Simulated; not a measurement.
# C2H4O: rigid torsion scan

Aim: a rigid torsion scan, for C2H4O, run from a script.

Program: an electronic-structure code through its Python package. Level of theory: Hartree-Fock/cc-pVDZ. These are calculated values, not measurements.

**What was measured.**

Acetaldehyde has been measured as a gas and as a molecule held in cold ices. Rotational constants have been determined for the doubly deuterated species CHD₂CHO in its ground vibrational state, by millimetre and submillimetre spectroscopy of low-pressure gas at room temperature. For the Out configuration, of $C_1$ symmetry, $A = 45141.6390(39)$, $B = 9176.20044(90)$ and $C = 8187.14615(81)$ MHz; for the higher-energy In configuration, of $C_s$ symmetry, $A = 47940.4115(57)$, $B = 8778.6906(14)$ and $C = 8175.0645(13)$ MHz [1].

In the singly deuterated species CH₂DCHO, the Out configuration lies above the In configuration by $15.55866(4)$ cm$^{-1}$, a value quoted from earlier work [1]. This is purely a difference in zero-point energy: a static calculation gives the two configurations the same energy.

The infrared bands come from ices, so the surroundings may shift them from their gas-phase positions. The C=O stretch lies at $1732.2$ cm$^{-1}$ in CO ice at 15 K [2], and at $1728$ cm$^{-1}$ for acetaldehyde formed in ultraviolet-irradiated CO:CH₄ ice, where a contribution from formaldehyde was assumed to be absent because none was seen on desorption [4]. In CH₃CH¹⁸O, formed in a reactive ice at 10 K, it lies at $1677$ cm$^{-1}$ [3], mainly because of the heavier oxygen.

The band of the symmetric CH₃ deformation mixed with CH wagging is at $1349.4$ cm$^{-1}$ in CO ice at 15 K [2]. In CH₃CH¹⁸O the CH₃ deformation is at $1351$ cm$^{-1}$ and the C–C stretch at $1133$ cm$^{-1}$, both within 1 cm$^{-1}$ of their positions in the main isotopologue [3].

In photoionisation mass spectrometry of the gas formed during CO₂ hydrogenation over activated CuFeO₂, the signal at $m/z = 44$ has an inflection at a photon energy of $10.25$ eV, assigned to acetaldehyde after other species of that mass were excluded [5]. The inflection served to identify the molecule and is not a precise ionisation energy.

Sources

[1] "Millimetre and sub-millimetre spectroscopy of doubly deuterated acetaldehyde (CHD2CHO) and first detection towards IRAS 16293-2422" (2023, arXiv:2301.06315)
[2] "Infrared spectra of complex organic molecules in astronomically relevant ice matrices. I. Acetaldehyde, ethanol, and dimethyl ether" (2017, arXiv:1712.04796)
[3] "Formation of complex molecules in translucent clouds: Acetaldehyde, vinyl alcohol, ketene, and ethanol via nonenergetic processing of C2H2 ice" (2020, arXiv:2002.06971)
[4] "Formation of NH2CHO and CH3CHO upon UV photoprocessing of interstellar ice analogs" (2020, arXiv:2004.01151)
[5] "Ambient-pressure hydrogenation of CO2 into long-chain olefins" (2022, doi:10.1038/s41467-022-29971-5)

Compared below:

A printed reference work, data compilation reports, for the gas of C2H4O: rotational constant 0.304 cm⁻¹.

The runs below are set against these values where they give the same quantity.

### Step 1. Starting point

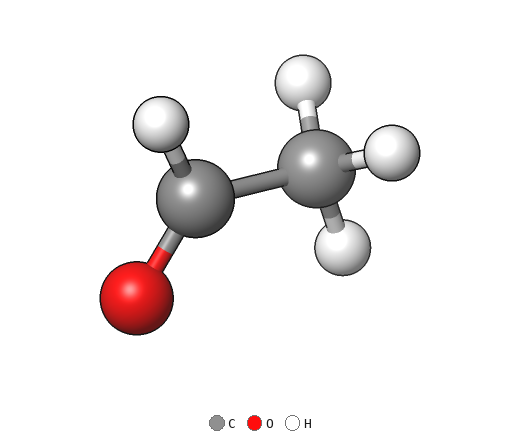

The structure that the script starts from, seen from a chosen angle (carbon grey, oxygen red, hydrogen white).

No structure file is read: the coordinates are typed or built in the script.

### Step 2. Script

torsion.py

```python
# -*- coding: utf-8 -*-
"""Rigid torsion scan of C2H4O."""

import logging
import sys

import dft as az
from ase import Atoms

logging.basicConfig(stream=sys.stdout, format="[%(levelname)s] %(message)s")
logger = logging.getLogger("c2h4o")
logger.setLevel(logging.INFO)


def main():
    atoms = Atoms(["C", "C", "O", "H", "H", "H", "H"], positions=[
        (-0.6262, -0.0208, -0.1759),
        (0.814, 0.033, 0.2312),
        (1.6034, -0.8874, 0.0468),
        (-0.8279, 0.7863, -0.884),
        (-1.2531, 0.1022, 0.7103),
        (-0.8471, -0.9817, -0.647),
        (1.1369, 0.9684, 0.7186),
    ])

    # start the scan from a relaxed geometry
    first = (
        az.Crystal.molecule_from_ase(atoms).calculation()
        .basis(gaussian="cc-pVDZ")
        .functional("hf")
        .scf(lower_state_search="standard")
        .relax(force_tolerance=0.02, max_steps=80)
    )
    atoms.positions = first.run().report["positions_ang"]

    start = atoms.get_dihedral(3, 0, 1, 2)
    energies = {}
    for turn in range(0, 360, 40):
        turned = atoms.copy()
        turned.set_dihedral(3, 0, 1, 2, start + turn, indices=[1, 2, 6])
        calc = (
            az.Crystal.molecule_from_ase(turned).calculation()
            .basis(gaussian="cc-pVDZ")
            .functional("hf")
            .scf(lower_state_search="standard")
        )
        energies[round((start + turn) % 360)] = calc.run().report["free_energy_ev"]
    floor = min(energies.values())
    logger.info("dihedral H3-C0-C1-O2 (deg)   E - E(min) (kJ/mol)")
    for angle, e in sorted(energies.items()):
        logger.info(f"{angle:8d} {96.485332 * (e - floor):14.3f}  " + "#" * int(30 * (e - floor) / max(max(energies.values()) - floor, 1e-9)))


if __name__ == "__main__":
    main()
```

### Step 3. Launch

Launch:

```
python torsion.py
```

Output:

```text
[INFO] dihedral H3-C0-C1-O2 (deg)   E - E(min) (kJ/mol)
[INFO]       39          5.004  ########################
[INFO]       79          5.007  ########################
[INFO]      119          0.998  ####
[INFO]      159          6.019  #############################
[INFO]      199          5.253  ##########################
[INFO]      239          0.000
[INFO]      279          5.251  ##########################
[INFO]      319          6.022  ##############################
[INFO]      359          0.998  ####
```

It took 4.7 s on 1 thread of Arm Neoverse V2, shared host; peak memory 0.18 GiB.

### Step 4. Path of the relaxation of run 0

The steps of the relaxation:

```csv
step,E - E(step 1) (eV),largest force component (eV/Å)
1,0.0000,2.8299
2,-0.0819,0.4460
3,-0.0836,0.0407
4,-0.0837,0.0094
```

Step 1 is the start.

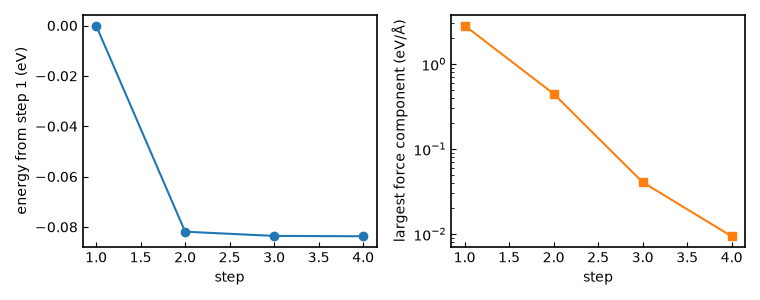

Energy and largest force along the relaxation.

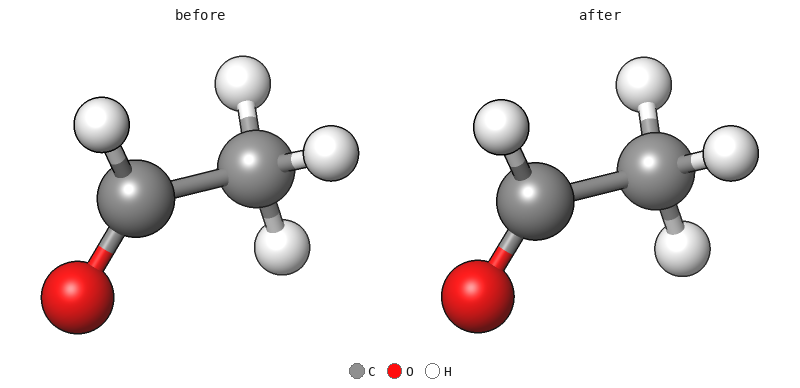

The structure before (left) and after (right) the relaxation, drawn at the same scale. The change is too small to see at this scale.

Before: Bond lengths: C1–C2 1.498 Å, C2–O3 1.226 Å, C1–H4 1.092 Å, C1–H5 1.092 Å, C1–H6 1.093 Å, C2–H7 1.103 Å. Angles: C1–C2–O3 123.4°, C1–C2–H7 115.6°, O3–C2–H7 121.0°, C2–C1–H4 109.1°, C2–C1–H5 109.1°, C2–C1–H6 110.1°, H4–C1–H5 109.7°, H4–C1–H6 109.4°, H5–C1–H6 109.4°.

After: Bond lengths: C1–C2 1.502 Å, C2–O3 1.186 Å, C1–H4 1.093 Å, C1–H5 1.093 Å, C1–H6 1.088 Å, C2–H7 1.106 Å. Angles: C1–C2–O3 124.5°, C1–C2–H7 115.2°, O3–C2–H7 120.3°, C2–C1–H4 109.6°, C2–C1–H5 109.6°, C2–C1–H6 110.3°, H4–C1–H5 107.2°, H4–C1–H6 110.1°, H5–C1–H6 110.1°.

Run 0 is this relaxation; the runs after it count from 1.

### Step 5. What each run gave

From the records of these 9 runs:

| run | turn (°) | energy from run 1 (eV) | SCF cycles | CPU time (s) |
| --- | --- | --- | --- | --- |
| 1 | 0 | 0.0000 | 12 | 0.21 |
| 2 | 40 | 0.0544 | 12 | 0.21 |
| 3 | 80 | 0.0624 | 12 | 0.21 |
| 4 | 120 | 0.0103 | 12 | 0.21 |
| 5 | 160 | 0.0519 | 12 | 0.21 |
| 6 | 200 | 0.0519 | 12 | 0.21 |
| 7 | 240 | 0.0103 | 12 | 0.21 |
| 8 | 280 | 0.0624 | 12 | 0.21 |
| 9 | 320 | 0.0544 | 12 | 0.21 |

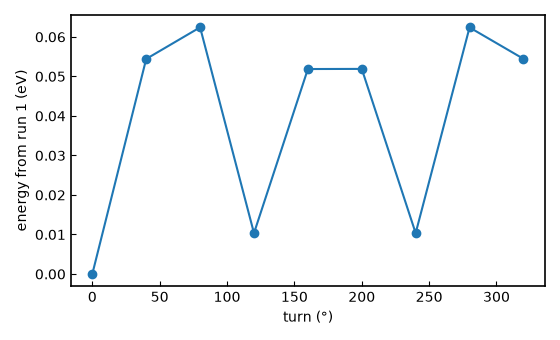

Energy against turn; lines join the points.

### Step 6. Summary of results

| quantity | value |
| --- | --- |
| runs compared | 9 |
| range of energy | 0.062 eV |
| lowest point, turn (°) | 0 |

In words: The lowest point lies at a turn of 0°, the highest 0.062 eV (6.0 kJ/mol) above it at 80°. The grid can miss the true lowest and highest points, and the rest of the molecule is held rigid. The relaxed geometry gives a rotational constant C of 0.30846 cm⁻¹ for the commonest isotopes; measured is 0.304 cm⁻¹ (a printed reference work, data compilation), a miss of +1.5 %. Ground-state constants hold zero-point motion. Run 0: After 3 moves the largest shift is 0.027 Å, of atom 3 (O). The scan is rigid and the energies are electronic, in a modest basis. With rigid groups the curve can differ much from the relaxed path, the start wasn't checked as a minimum of this torsion, and equivalent turns needn't return to the same energy.
